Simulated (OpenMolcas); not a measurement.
# Br2 (bromine): PBEsol/cc-pV5Z (RICD fitting)

What is the energy change on altering one bond length of Br2 (bromine) at PBEsol/cc-pV5Z (RICD fitting)? 

The results are computed with OpenMolcas 26.06.

**What is known from experiment.**

Measured properties of the free Br₂ molecule

All values concern gaseous Br₂, and all except those from [15] are compiled in reference works. The equilibrium bond length of the ground state, from molecular spectroscopy, is 228.10 pm [2]. The rotational constants are Bₑ = 0.082107 cm⁻¹ and B₀ = 0.081948 cm⁻¹ [6]. For ⁷⁹Br₂ the harmonic wavenumber ωₑ is 325.321 cm⁻¹ from molecular spectroscopy [2] and 325.26 ± 0.1 cm⁻¹ from resonance Raman scattering of the gas [7]. Another compiled harmonic value is 323.2 cm⁻¹ [8]. The isotopologue matters at this level, since ωₑ of ⁷⁹Br⁸¹Br lies about 2 cm⁻¹ below that of ⁷⁹Br₂.

The spectroscopic dissociation energy D₀ is 1.9707 eV [2]. Spin-orbit coupling stabilises the separated atoms more than the molecule and lowers this energy by roughly 0.3 eV, which is decisive for a calculation that omits it; zero-point motion takes off a further 0.02 eV. At 298 K the bond dissociation energy is given as 46.1 kcal/mol [1] and 193 kJ/mol [3], which agree after conversion.

The formation enthalpy of the gas is 30.91 kJ/mol at 298 K, relative to liquid bromine [4], and 10.922 ± 0.03 kcal/mol at 0 K [5], where the stable element is solid. Both therefore include the cohesion of a condensed phase.

The first ionisation potential is 10.52 eV [12], and the average dipole polarizability is 7.02 × 10⁻²⁴ cm³ [11].

Two Rydberg states were reached from the ground state by (2+1) REMPI in a supersonic jet in helium, at a rotational temperature of about 25 K. The v = 1 level of [²Π₁/₂]c 5d; 0g⁺ was excited at a two-photon energy of about 81405 cm⁻¹ [15]. For the v = 2 level of [²Π₃/₂]c 6d; 0g⁺ the one-photon energy was 40666.5 cm⁻¹ [15], and the transition takes two such photons. These are energies of single vibronic levels, not vertical excitation energies.

Two other bond lengths are 2.284 Å [10] and an average length of 2.286 Å [9]; the equilibrium length above is the one to compare with a calculated energy minimum.

The electron affinity is less certain. It is given as 2.6 eV [14] and 2.53 eV [13], the latter an older value that later measurements place slightly lower.

An absorption maximum of 483 nm is given for ⁷⁹Br₂ [7]. It belongs to the ³Π(0u⁺) component and is not the maximum of the visible band as a whole, which lies near 415 nm.

Sources

[1] a printed reference work, on bond dissociation energies of gaseous molecules
[2] a printed reference work, on vibration-rotation spectra and constants of diatomic molecules
[3] a printed reference work, on chemical bond energies of small molecules
[4] a printed reference work, on standard thermodynamic data and third law
[5] a printed reference work, on enthalpies of formation of small gas molecules
[6] a printed reference work, on rotational constants and moments of inertia of molecules
[7] a printed reference work, on resonance Raman spectroscopy of diatomic species
[8] a printed reference work, on vibrational spectra and constants of diatomic molecules
[9] a printed reference work, on bond lengths and bond energies of small molecules
[10] a printed reference work, on preparation and properties of halogen fluorides
[11] a printed reference work, on average electric dipole polarizabilities of molecules
[12] a printed reference work, on ionic radii, ionisation potentials and electron affinities
[13] a printed reference work, on electron affinities and ionization energies of molecules
[14] a printed reference work, on molecular dipole moments, polarizabilities and electron affinities
[15] "Predissociation Dynamics of Br2 in the [2Π1/2]c5d; 0g+ and [2Π3/2]c6d; 0g+ Rydberg States by Velocity Map Imaging Study" (2022, doi:10.1021/acsomega.2c02921)

The runs below aren't set against these values.

**1. The molecule**

Br2 has 2 atoms, charge 0, and is taken as a singlet. As SMILES, `BrBr`. The shape is that of a GFN2-xTB optimisation.

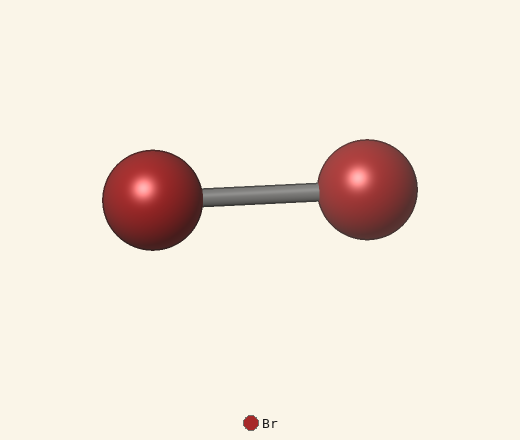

The structure, seen from a chosen angle (bromine red).

**2. A single-point energy at PBEsol/cc-pV5Z (RICD fitting)**

File job.inp:

```
* Br2 Kohn-Sham DFT

&GATEWAY
 BasLib=$CurrDir
 Coord
 2
 angstrom
 Br       0.973120      -0.325440       0.498590
 Br      -0.973120       0.325440      -0.498590
 Basis=cc-pV5Z
 Group=NoSym
 RICD

&SEWARD

&SCF
 KSDFT=PBEsol
 PrOrbitals=1 1
```

The basis set cc-pV5Z is read from a file made from the Basis Set Exchange's data (not shown).

The run is started by

```console
$ export MOLCAS_MEM=1860
$ pymolcas job.inp > job.log
```

Output:

```text
--- Start Module: gateway ---
[...]
--- Stop Module: gateway /rc=_RC_ALL_IS_WELL_ ---
[...]
--- Start Module: seward ---
[...]
      Basis functions          208
[...]
--- Stop Module: seward /rc=_RC_ALL_IS_WELL_ ---
[...]
--- Start Module: scf ---
[...]
       Convergence after  11 Iterations
[...]
::    Total KS-DFT energy                           -5144.3113863546
[...]
      Total spin, S                                     0.0000000000
[...]
      Total electronic charge=   70.000000
      Total            charge=   -0.000000
[...]
      Dipole Moment (debye):
      Origin of the operator (angstrom)=   -0.0000   -0.0000   -0.0000
                   X= -1.0349E-08               Y=  1.5481E-09               Z= -1.1330E-09           Total=  1.0525E-08
      Quadrupole Moment (debye*angstrom):
[...]
--- Stop Module: scf /rc=_RC_ALL_IS_WELL_ ---
[...]
```

Run time: 50 s. Hardware: 1 thread of Arm Neoverse V1, shared host; peak memory 0.65 GiB.

**3. The distorted shape**

File job.input:

```
* Br2 Kohn-Sham DFT
&GATEWAY
BasLib = $CurrDir
Coord
2
angstrom
Br       1.459642      -0.488147       0.747865
Br      -0.973120       0.325440      -0.498590
Basis = cc-pV5Z
Group = NoSym
RICD
&SEWARD
&SCF
KSDFT = PBEsol
PrOrbitals = 1 1
```

The basis set cc-pV5Z is read from a file made from the Basis Set Exchange's data (not shown).

The run is started by

```console
$ export MOLCAS_MEM=1860
$ pymolcas job.input > job.log
```

Output:

```text
--- Start Module: gateway ---
[...]
--- Stop Module: gateway /rc=_RC_ALL_IS_WELL_ ---
[...]
--- Start Module: seward ---
[...]
      Basis functions          208
[...]
--- Stop Module: seward /rc=_RC_ALL_IS_WELL_ ---
[...]
--- Start Module: scf ---
[...]
       Convergence after  12 Iterations
[...]
::    Total KS-DFT energy                           -5144.2686883259
[...]
      Total spin, S                                     0.0000000000
[...]
      Total electronic charge=   70.000000
      Total            charge=   -0.000000
[...]
      Dipole Moment (debye):
      Origin of the operator (angstrom)=    0.2433   -0.0814    0.1246
                   X=  1.1054E-06               Y= -3.7108E-07               Z=  5.6630E-07           Total=  1.2962E-06
      Quadrupole Moment (debye*angstrom):
[...]
--- Stop Module: scf /rc=_RC_ALL_IS_WELL_ ---
[...]
```

It took 50 s on 1 thread of Arm Neoverse V1, shared host; peak memory 0.65 GiB.

**4. Outcome**

At PBEsol/cc-pV5Z (RICD fitting):

```
                                                           quantity           value
                                          first shape: total energy  -5144.31139 Eh
                                         first shape: dipole moment          0.00 D
                                           first shape: HOMO energy        -6.84 eV
                                           first shape: LUMO energy        -4.47 eV
                                         first shape: HOMO–LUMO gap         2.36 eV
                                      distorted shape: total energy  -5144.26869 Eh
                                     distorted shape: dipole moment          0.00 D
                                       distorted shape: HOMO energy        -7.45 eV
                                       distorted shape: LUMO energy        -6.86 eV
                                     distorted shape: HOMO–LUMO gap         0.59 eV
energy change with the Br1–Br2 bond stretched from 2.282 to 2.852 Å        1.162 eV
```

**Reading.** With the Br1–Br2 bond stretched from 2.282 to 2.852 Å the energy rises by 1.16 eV (27 kcal/mol). The first shape isn't relaxed at this level, so the change isn't measured from a minimum.
